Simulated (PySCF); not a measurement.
**B3LYP/ccECP-cc-pVTZ (core potential) run of LiH (SMILES [LiH])**

What is the energy change on altering one bond length of LiH at B3LYP/ccECP-cc-pVTZ (core potential)? 

The calculation is run with PySCF 2.14.0.

9 further runs of the same task are left out: 9 set aside as unsound or not needed.

**What is known from experiment.**

Lithium hydride, LiH, free molecule: measured properties

For the X ¹Σ⁺ ground state, reference works give an equilibrium bond length of 1.596 Å [7], with 1.59535 Å [9] and 1.60 Å [10] as further compiled values. The harmonic wavenumber ω_e is 1405.6 cm⁻¹ [7] or 1405.7 cm⁻¹ [6], and the rotational constant B_e is 7.514 cm⁻¹ [7]. Taken with the bond length, this B_e fits ⁷LiH. A rotational constant given simply as B, 7.51 cm⁻¹ [8], matches B_e and not the slightly smaller constant of the vibrational ground level.

The compiled dipole moments are 5.884 D [11], 5.88 D [10] and −5.882 D [12]. The last follows a convention in which a positive sign would put the negative charge on lithium [12], so its minus sign means Li⁺H⁻.

Three lines of the A ¹Σ⁺ – X ¹Σ⁺ system of ⁷LiH were measured by laser-induced fluorescence in a cold supersonic beam, with lithium supplied by laser ablation [5]. From v″ = 0 to v′ = 3, R(0) lies at 805798.1 GHz and R(1) at 805702.4 GHz; from v″ = 1 to v′ = 6, R(0) lies at 797837.6 GHz [5]. The wavemeter's absolute accuracy was ±0.6 GHz, and the frequencies agree with earlier tabulated ones or, for untabulated lines, with values from Dunham coefficients [5]. Each is a transition between single rovibrational levels, to be compared with a calculated level difference and not with a vertical excitation energy.

The compiled energy for dissociation into gaseous atoms is 56 kcal/mol at 0 K [3], and the bond enthalpy at 298 K is 56.91 ± 0.01 kcal/mol [1]. The zero-point energy, about 2 kcal/mol, has to be added to the 0 K value before it is compared with a calculated well depth. The standard enthalpy of formation of the gas is 139.2 kJ/mol [15], which is consistent with the 298 K bond enthalpy.

The compiled electron affinity is 0.342 ± 0.012 eV [4]. Two further compiled values belong to the deuterated molecule, LiD: a first ionization energy of 7.7 ± 0.1 eV [13], and a quadrupole coupling eqQ at the deuteron of 0.033 ± 0.001 MHz, from molecular beam resonance [14]. The isotope shift of the ionization energy is well below the quoted uncertainty.

One compiled dissociation energy, 2.43 eV, is labelled as a room-temperature value [2]. The label is doubtful, since the figure matches the 0 K energy and falls below the 298 K enthalpy.

Sources

[1] a printed reference work, on ionic radii and diatomic bond strengths tables
[2] a printed reference work, on covalent bonding in s-state diatomic molecules
[3] a printed reference work, on heats of formation and dissociation energies
[4] a printed reference work, on electron affinities of molecules and radicals
[5] "A supersonic beam of cold lithium hydride molecules" (2006, arXiv:physics/0612163)
[6] a printed reference work, on ab initio calculations of small molecule properties
[7] a printed reference work, on spectroscopic constants of diatomic molecules
[8] a printed reference work, on rotational energy levels and spectroscopy of linear molecules
[9] a printed reference work, on spectroscopic constants of diatomic molecules
[10] a printed reference work, on bond lengths and dipole moments of small molecules
[11] a printed reference work, on electric dipole moments of small molecules
[12] a printed reference work, on semiempirical orbital calculations compared with observed diatomic molecules
[13] a printed reference work, on gas-phase ionization energies and ion formation enthalpies
[14] a printed reference work, on hyperfine interactions from molecular beam resonance spectroscopy
[15] a printed reference work, on thermodynamic formation data for lead, lithium, magnesium compounds

The runs below aren't set against these values.

## (1) Starting point

The species is LiH (2 atoms), meant as a singlet with charge 0. As SMILES, `[LiH]`. The bond length is the measured one.

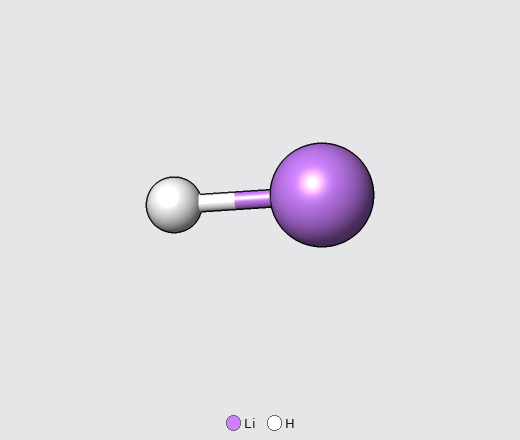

Viewed from a chosen angle; lithium purple, hydrogen white.

## (2) A single-point energy at B3LYP/ccECP-cc-pVTZ (core potential)

geometry.xyz reads:

```xyz
2
HLi
Li     0.000000     0.000000     0.000000
H      0.000000     0.000000     1.595700
```

calc.py reads:

```python
from pyscf import gto, dft

mol = gto.Mole()
mol.atom = 'geometry.xyz'
mol.basis = 'ccecp-cc-pvtz'
mol.ecp = 'ccecp'
mol.verbose = 3
mol.max_memory = 1860
mol.charge = 0
mol.build()

mf = dft.RKS(mol, xc='b3lyp')
mf.grids.level = 5
mf.conv_tol = 1e-10
mf.kernel()
if not mf.converged:
    mf = mf.newton().run(mf.mo_coeff, mf.mo_occ)

e_final = mf.e_tot
print('Final energy', e_final)
```

On the command line:

```console
$ OMP_NUM_THREADS=1 python calc.py
```

What it wrote:

```text
converged SCF energy = -0.793630128527341
Final energy -0.7936301285273415
```

Run time: 1.5 s. Hardware: 1 thread of Arm Neoverse V2, shared host; peak memory 0.22 GiB.

## (3) The distorted shape, same level

job.py reads:

```python
from pyscf import gto, dft

system = gto.Mole()
system.atom = [
    ('Li', (0.000000, 0.000000, -1.914800)),
    ('H', (0.000000, 0.000000, 1.595700)),
]
system.ecp = {'Li': 'ccecp', 'H': 'ccecp'}
system.max_memory = 1860
system.basis = 'ccecp-cc-pvtz'
system.verbose = 4
system.build()

mf = dft.RKS(system, xc='b3lyp')
mf.grids.level = 5
mf.conv_tol = 1e-10
mf.kernel()
if not mf.converged:
    mf = mf.newton().run(mf.mo_coeff, mf.mo_occ)

e_final = mf.e_tot
print('E = %.10f Eh' % e_final)
```

On the command line:

```console
$ OMP_NUM_THREADS=1 python job.py
```

What it wrote:

```text
PySCF version 2.14.0

[INPUT] num. atoms = 2
[INPUT] num. electrons = 2
[INPUT] charge = 0
[INPUT] spin (= nelec alpha-beta = 2S) = 0
[INPUT] symmetry False subgroup None
[INPUT] Mole.unit = angstrom
[INPUT] Symbol           X                Y                Z      unit          X                Y                Z       unit  Magmom
[INPUT]  1 Li     0.000000000000   0.000000000000  -1.914800000000 AA    0.000000000000   0.000000000000  -3.618447583317 Bohr   0.0
[INPUT]  2 H      0.000000000000   0.000000000000   1.595700000000 AA    0.000000000000   0.000000000000   3.015435976968 Bohr   0.0

nuclear repulsion = 0.150741265039168
number of shells = 15
number of NR pGTOs = 86
number of NR cGTOs = 43
basis = ccecp-cc-pvtz
ecp = {'Li': 'ccecp', 'H': 'ccecp'}

******** <class 'pyscf.dft.rks.RKS'> ********
method = RKS
initial guess = minao
damping factor = 0
level_shift factor = 0
DIIS = <class 'pyscf.scf.diis.CDIIS'>
diis_start_cycle = 1
diis_space = 8
diis_damp = 0
SCF conv_tol = 1e-10
SCF conv_tol_grad = None
SCF max_cycles = 50
direct_scf = True
direct_scf_tol = 1e-13
XC library pyscf.dft.libxc version 7.0.0
    S. Lehtola, C. Steigemann, M. J.T. Oliveira, and M. A.L. Marques.,  SoftwareX 7, 1–5 (2018)
XC functionals = b3lyp
    P. J. Stephens, F. J. Devlin, C. F. Chabalowski, and M. J. Frisch.,  J. Phys. Chem. 98, 11623 (1994)
radial grids:
    Treutler-Ahlrichs [JCP 102, 346 (1995); DOI:10.1063/1.469408] (M4) radial grids

becke partition: Becke, JCP 88, 2547 (1988); DOI:10.1063/1.454033
pruning grids: <function nwchem_prune>
grids dens level: 5
symmetrized grids: False
atomic radii adjust function: <function treutler_atomic_radii_adjust>
small_rho_cutoff = 0
Set gradient conv threshold to 1e-05
Initial guess from minao.
tot grids = 65120
init E= -0.618441284793401
  HOMO = -0.214434100109543  LUMO = -0.0967151684898022  gap/eV = 3.20330
cycle= 1 E= -0.651888013096847  delta_E= -0.0334  |g|= 0.218  |ddm|= 1.24
  HOMO = -0.103886735434788  LUMO = -0.0400507253067546  gap/eV = 1.73707
cycle= 2 E= -0.314389199748183  delta_E= 0.337  |g|= 0.211  |ddm|=  2.4
  HOMO = -0.239968304234953  LUMO = -0.0749992072986699  gap/eV = 4.48904
cycle= 3 E= -0.652118758513164  delta_E= -0.338  |g|= 0.212  |ddm|= 2.38
  HOMO = -0.21801843021656  LUMO = -0.0676042749018545  gap/eV = 4.09298
cycle= 4 E= -0.66132454733065  delta_E= -0.00921  |g|= 0.186  |ddm|= 0.0983
  HOMO = -0.164385697979089  LUMO = -0.0791661062795542  gap/eV = 2.31894
cycle= 5 E= -0.697155322515866  delta_E= -0.0358  |g|= 0.0918  |ddm|= 0.425
  HOMO = -0.183051104115371  LUMO = -0.0929353076098073  gap/eV = 2.45218
cycle= 6 E= -0.694164408102427  delta_E= 0.00299  |g|= 0.12  |ddm|= 0.173
  HOMO = -0.172630542447352  LUMO = -0.0912869257212074  gap/eV = 2.21347
cycle= 7 E= -0.699555512836962  delta_E= -0.00539  |g|= 0.0964  |ddm|= 0.0835
  HOMO = -0.160803949152222  LUMO = -0.0952481257472066  gap/eV = 1.78386
cycle= 8 E= -0.709024489522395  delta_E= -0.00947  |g|= 0.0489  |ddm|= 0.256
  HOMO = -0.160856770106701  LUMO = -0.100796145654156  gap/eV = 1.63433
cycle= 9 E= -0.711073033395967  delta_E= -0.00205  |g|= 0.0311  |ddm|= 0.134
  HOMO = -0.156676205891515  LUMO = -0.1028591655924  gap/eV = 1.46444
cycle= 10 E= -0.712086327113711  delta_E= -0.00101  |g|= 0.00791  |ddm|= 0.182
  HOMO = -0.15660181619569  LUMO = -0.100429785767391  gap/eV = 1.52852
cycle= 11 E= -0.71220693562699  delta_E= -0.000121  |g|= 0.00239  |ddm|= 0.0735
  HOMO = -0.15562275421989  LUMO = -0.0998752086290174  gap/eV = 1.51697
cycle= 12 E= -0.712212378925354  delta_E= -5.44e-06  |g|= 0.000203  |ddm|= 0.00697
  HOMO = -0.155689233802624  LUMO = -0.10002709847624  gap/eV = 1.51464
cycle= 13 E= -0.712212524302484  delta_E= -1.45e-07  |g|= 4.52e-05  |ddm|= 0.00268
  HOMO = -0.155703223081282  LUMO = -0.100019978877366  gap/eV = 1.51522
cycle= 14 E= -0.712212526311713  delta_E= -2.01e-09  |g|= 9.54e-07  |ddm|= 0.00013
  HOMO = -0.155702709306967  LUMO = -0.100021248695751  gap/eV = 1.51517
cycle= 15 E= -0.712212526313384  delta_E= -1.67e-12  |g|= 5.11e-07  |ddm|= 1.1e-05
  HOMO = -0.155702355679736  LUMO = -0.100021443413028  gap/eV = 1.51515
Extra cycle  E= -0.712212526310633  delta_E= 2.75e-12  |g|= 1.67e-06  |ddm|= 8.65e-06
converged SCF energy = -0.712212526310633
E = -0.7122125263 Eh
```

Wall time 2.1 s (1 thread of Arm Neoverse V2, shared host); peak memory 0.22 GiB.

## (4) Summary of results

Level: B3LYP/ccECP-cc-pVTZ (core potential).

| quantity | value |
| --- | --- |
| first shape: total energy | -0.79363 Eh |
| first shape: dipole moment | 5.86 D |
| first shape: HOMO energy | -5.27 eV |
| first shape: LUMO energy | -1.20 eV |
| first shape: HOMO–LUMO gap | 4.08 eV |
| distorted shape: total energy | -0.71221 Eh |
| distorted shape: dipole moment | 9.11 D |
| distorted shape: HOMO energy | -4.24 eV |
| distorted shape: LUMO energy | -2.72 eV |
| distorted shape: HOMO–LUMO gap | 1.52 eV |
| energy change with the Li1–H2 bond stretched from 1.596 to 3.510 Å | 2.215 eV |

One bond (distorted shape) is far stretched, which a spin-restricted single reference describes badly; a broken-symmetry solution may lie lower. With the Li1–H2 bond stretched from 1.596 to 3.510 Å the energy rises by 2.22 eV (51 kcal/mol). The first shape isn't relaxed at this level, so the change isn't measured from a minimum. A restricted reference can't describe the breaking bond well at this length.
